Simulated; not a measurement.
# O2 (triplet): RPA-PBE over vertical spin and charge gaps, cc-pVDZ

How well do these functionals follow the top wave-function level for O2 (triplet) over vertical spin and charge gaps?

Computed with an electronic-structure code, Gaussian basis. Level: cc-pVDZ, all electrons in the functionals, frozen cores in the correlation of double hybrids and RPA.

Plan: RPA-PBE, at charge 0, triplet; charge 0, singlet; charge 0, quintet; charge 1, doublet; charge 1, quartet.

7 further runs of the same task are left out: 1 that didn't finish, 6 set aside as unsound or not needed.

**Experimental background.**

From a printed reference work, monograph, for the gas of O2: ionisation energy 12.3 eV (vertical).

How close the calculation comes is told below.

**1. What is computed**

The geometry is a PBE0/def2-TZVP stationary point (not a proven minimum).

2 atoms, charge 0, spin multiplicity 3.

Atoms are counted from 1 here; the program's logs count them from 0.

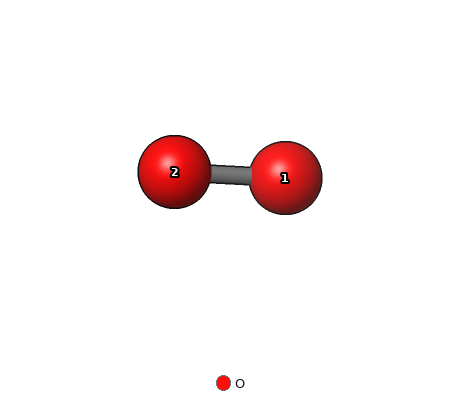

The geometry (oxygen red); atoms are numbered from 1 in the order of the file.

No dispersion term is added.

The geometry shown and the zero of energy belong to the point charge 0, triplet. The yardstick, UCCSDTQ, and other wave-function levels (R restricted, U unrestricted, valence and pair active spaces) come from earlier runs.

**2. RPA-PBE, charge 0, triplet**

in.yaml

```yaml
crystal:
  periodic: [false, false, false]
  atoms:
    - {symbol: O, position_ang: [0.000000, 0.000000, 0.000000]}
    - {symbol: O, position_ang: [0.000000, 0.000000, 1.192820]}
basis:
  gaussian: {orbitals: cc-pVDZ}
magnetization: {spin_polarized: true, initial_magnetization: 2}
hamiltonian: {xc: {name: PBE}}
correlation: {method: rpa, electrons: outside_noble_gas}
```

Started as:

```
> dft run in.yaml --threads 1 --pin off --events-out ev --progress --plain --max-ram 4096MiB --backend cpu
```

The program printed:

```text
Functional definition: PBE
  name "PBE"
  cite "Perdew, Burke & Ernzerhof, Phys. Rev. Lett. 77, 3865 (1996) doi:10.1103/PhysRevLett.77.3865"
  parent pbe
  parameter kappa = 0.804
  parameter beta = 0.06672455060314922
  exchange = pbe_x(kappa = kappa, mu = beta*pi^2/3)
  correlation = pbe_c(beta = beta)
261 factors; integrals over basis functions are off by at most 1.1e-3 eV
mean field evaluation 1: about -4086.4572 eV, gradient 1.2e1 eV
mean field evaluation 2: about -4086.4575 eV, gradient 1.2e1 eV
mean field evaluation 4: about -4086.9362 eV, gradient 1.2e0 eV
mean field evaluation 8: about -4086.9404 eV, gradient 4.0e-4 eV
mean field -4086.94044371 eV, -150.1922910785 hartree, gradient 1.2e-6 eV, S^2 2.002937; 0 other end points of the search recorded, 0 dependent functions left out
2 core orbitals not correlated: weight in the atoms' cores, before any rotation towards them, 1.000 or more for the frozen orbitals, at most 0.000 for the correlated occupied ones
reference -4071.18657053 eV, -149.6133469175 hartree; 7, 5 occupied and 19, 21 virtual orbitals, 261 factors
Total energy: -4085.01955180 eV, -150.1216996031 hartree
```

It took 0.33 s on 1 thread of AMD EPYC 7R13, shared host.

From the report: ⟨S²⟩ of the determinant 2.003 (pure triplet: 2.00).

**3. RPA-PBE, charge 0, singlet**

Changes to in.yaml since step 2:

```diff
@@ -7,3 +7,3 @@
   gaussian: {orbitals: cc-pVDZ}
-magnetization: {spin_polarized: true, initial_magnetization: 2}
+magnetization: {spin_polarized: true, initial_magnetization: 0}
 hamiltonian: {xc: {name: PBE}}
```

Same command.

The program printed, cut to the lines that bear on the results:

```text
Functional definition: PBE
  name "PBE"
  cite "Perdew, Burke & Ernzerhof, Phys. Rev. Lett. 77, 3865 (1996) doi:10.1103/PhysRevLett.77.3865"
  parent pbe
[...]
261 factors; integrals over basis functions are off by at most 1.1e-3 eV
[...]
mean field -4086.54406811 eV, -150.1777245441 hartree, gradient 7.6e-7 eV, S^2 1.001526; 7 other end points of the search recorded, 0 dependent functions left out
2 core orbitals not correlated: weight in the atoms' cores, before any rotation towards them, 1.000 or more for the frozen orbitals, at most 0.000 for the correlated occupied ones
reference -4070.47651792 eV, -149.5872529654 hartree; 6, 6 occupied and 20, 20 virtual orbitals, 261 factors
Total energy: -4084.55055931 eV, -150.1044644467 hartree
```

Wall time 1.2 s (1 thread of AMD EPYC 7R13, shared host).

From the report: ⟨S²⟩ of the determinant 1.002 (pure singlet: 0.00). The determinant is far from a pure spin state, so its energy mixes those of several spin states (harmless only where they are near-degenerate, as at dissociation).

From charge 0, triplet: +45.3 kJ/mol.

**4. RPA-PBE, charge 0, quintet**

Changes to in.yaml since step 3:

```diff
@@ -7,3 +7,3 @@
   gaussian: {orbitals: cc-pVDZ}
-magnetization: {spin_polarized: true, initial_magnetization: 0}
+magnetization: {spin_polarized: true, initial_magnetization: 4}
 hamiltonian: {xc: {name: PBE}}
```

Same command.

The program printed, cut to the lines that bear on the results:

```text
Functional definition: PBE
  name "PBE"
  cite "Perdew, Burke & Ernzerhof, Phys. Rev. Lett. 77, 3865 (1996) doi:10.1103/PhysRevLett.77.3865"
  parent pbe
[...]
261 factors; integrals over basis functions are off by at most 1.1e-3 eV
[...]
a density is far from that of the atoms, so the factors are made again for it
285 factors; integrals over basis functions are off by at most 7.2e-4 eV
[...]
mean field -4071.58670102 eV, -149.6280514418 hartree, gradient 2.1e-6 eV, S^2 6.002913; 10 other end points of the search recorded, 0 dependent functions left out
2 core orbitals not correlated: weight in the atoms' cores, before any rotation towards them, 1.000 or more for the frozen orbitals, at most 0.000 for the correlated occupied ones
reference -4058.26500859 eV, -149.1384882748 hartree; 8, 4 occupied and 18, 22 virtual orbitals, 285 factors
Total energy: -4069.94985318 eV, -149.5678983931 hartree
```

It took 2.1 s on 1 thread of AMD EPYC 7R13, shared host.

From the report: ⟨S²⟩ of the determinant 6.003 (pure quintet: 6.00).

From charge 0, triplet: +1454.0 kJ/mol.

**5. RPA-PBE, charge 1, doublet**

Changes to in.yaml since step 4:

```diff
@@ -7,3 +7,4 @@
   gaussian: {orbitals: cc-pVDZ}
-magnetization: {spin_polarized: true, initial_magnetization: 4}
+total_charge: 1
+magnetization: {spin_polarized: true, initial_magnetization: 1}
 hamiltonian: {xc: {name: PBE}}
```

Same command.

The program printed, cut to the lines that bear on the results:

```text
Functional definition: PBE
  name "PBE"
  cite "Perdew, Burke & Ernzerhof, Phys. Rev. Lett. 77, 3865 (1996) doi:10.1103/PhysRevLett.77.3865"
  parent pbe
[...]
261 factors; integrals over basis functions are off by at most 1.1e-3 eV
[...]
mean field -4074.68388140 eV, -149.7418707216 hartree, gradient 2.1e-6 eV, S^2 0.751118; 2 other end points of the search recorded, 0 dependent functions left out
2 core orbitals not correlated: weight in the atoms' cores, before any rotation towards them, 1.000 or more for the frozen orbitals, at most 0.000 for the correlated occupied ones
reference -4057.84231546 eV, -149.1229545887 hartree; 6, 5 occupied and 20, 21 virtual orbitals, 261 factors
Total energy: -4073.30971426 eV, -149.6913710105 hartree
```

Run time: 0.52 s. Hardware: 1 thread of AMD EPYC 7R13, shared host.

From the report: ⟨S²⟩ of the determinant 0.751 (pure doublet: 0.75).

From charge 0, triplet: +1129.8 kJ/mol.

**6. RPA-PBE, charge 1, quartet**

Changes to in.yaml since step 5:

```diff
@@ -8,3 +8,3 @@
 total_charge: 1
-magnetization: {spin_polarized: true, initial_magnetization: 1}
+magnetization: {spin_polarized: true, initial_magnetization: 3}
 hamiltonian: {xc: {name: PBE}}
```

Same command.

The program printed, cut to the lines that bear on the results:

```text
Functional definition: PBE
  name "PBE"
  cite "Perdew, Burke & Ernzerhof, Phys. Rev. Lett. 77, 3865 (1996) doi:10.1103/PhysRevLett.77.3865"
  parent pbe
[...]
261 factors; integrals over basis functions are off by at most 1.1e-3 eV
[...]
mean field -4069.85494230 eV, -149.5644104826 hartree, gradient 4.6e-7 eV, S^2 3.754815; 9 other end points of the search recorded, 0 dependent functions left out
2 core orbitals not correlated: weight in the atoms' cores, before any rotation towards them, 1.000 or more for the frozen orbitals, at most 0.000 for the correlated occupied ones
reference -4056.74209979 eV, -149.0825224089 hartree; 7, 4 occupied and 19, 22 virtual orbitals, 261 factors
Total energy: -4068.50794491 eV, -149.5149092417 hartree
```

Run time: 1.1 s. Hardware: 1 thread of AMD EPYC 7R13, shared host.

From the report: ⟨S²⟩ of the determinant 3.755 (pure quartet: 3.75).

From charge 0, triplet: +1593.1 kJ/mol.

**7. Against the wave-function levels**

The yardstick is UCCSDTQ, where the cluster series has nearly closed. It comes from earlier runs at the same points. Energies in kJ/mol, counted from charge 0, triplet; blanks weren't run or aren't comparable.

```tsv
level	triplet to singlet	triplet to quintet	ionisation to the doublet cation	ionisation to the quartet cation
UCCSDTQ		1452.7	1133.3	1585.4
RPA-PBE	45.3	1454.0	1129.8	1593.1
```

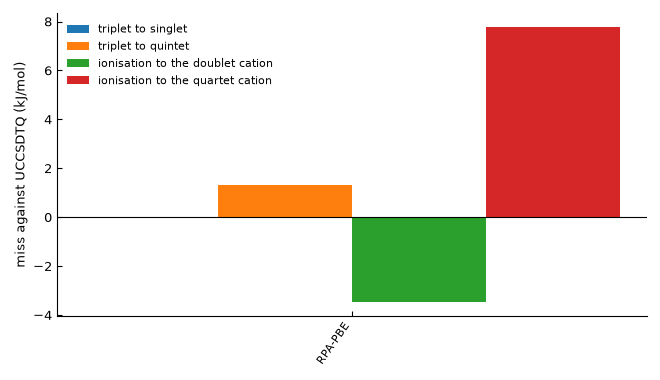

Misses of the gaps against UCCSDTQ.

Largest miss and mean time a point (UCCSDTQ took 54 s a point; shared hosts):

```tsv
level	largest miss (kJ/mol)	where	time a point
RPA-PBE	+7.8	ionisation to the quartet cation	1 s
```

**8. Summary of results**

| quantity | value |
| --- | --- |
| triplet to quintet, UCCSDTQ | 1452.7 kJ/mol |
| ionisation to the doublet cation, UCCSDTQ | 1133.3 kJ/mol |
| ionisation to the quartet cation, UCCSDTQ | 1585.4 kJ/mol |
| largest miss, RPA-PBE | +7.8 kJ/mol (ionisation to the quartet cation) |

**Reading.** Misses are known at 3 of 4 points at best, and only functionals with that many are ranked. RPA-PBE strays by up to 7.8 kJ/mol, at ionisation to the quartet cation. RPA-PBE clearly breaks the spin symmetry at some points (⟨S²⟩ up to 1.00 above the pure value), so energy there is bought with a mixed spin. Functionals and the yardstick converge differently with the basis, so part of each miss in cc-pVDZ is the basis. The program flags that the yardstick's amplitudes may have other solutions at some points.

A measured vertical value is 12.3 eV (a printed reference work, monograph). The calculated UCCSDTQ/cc-pVDZ value of 11.75 eV is off by -0.55 eV. The basis is far from complete.
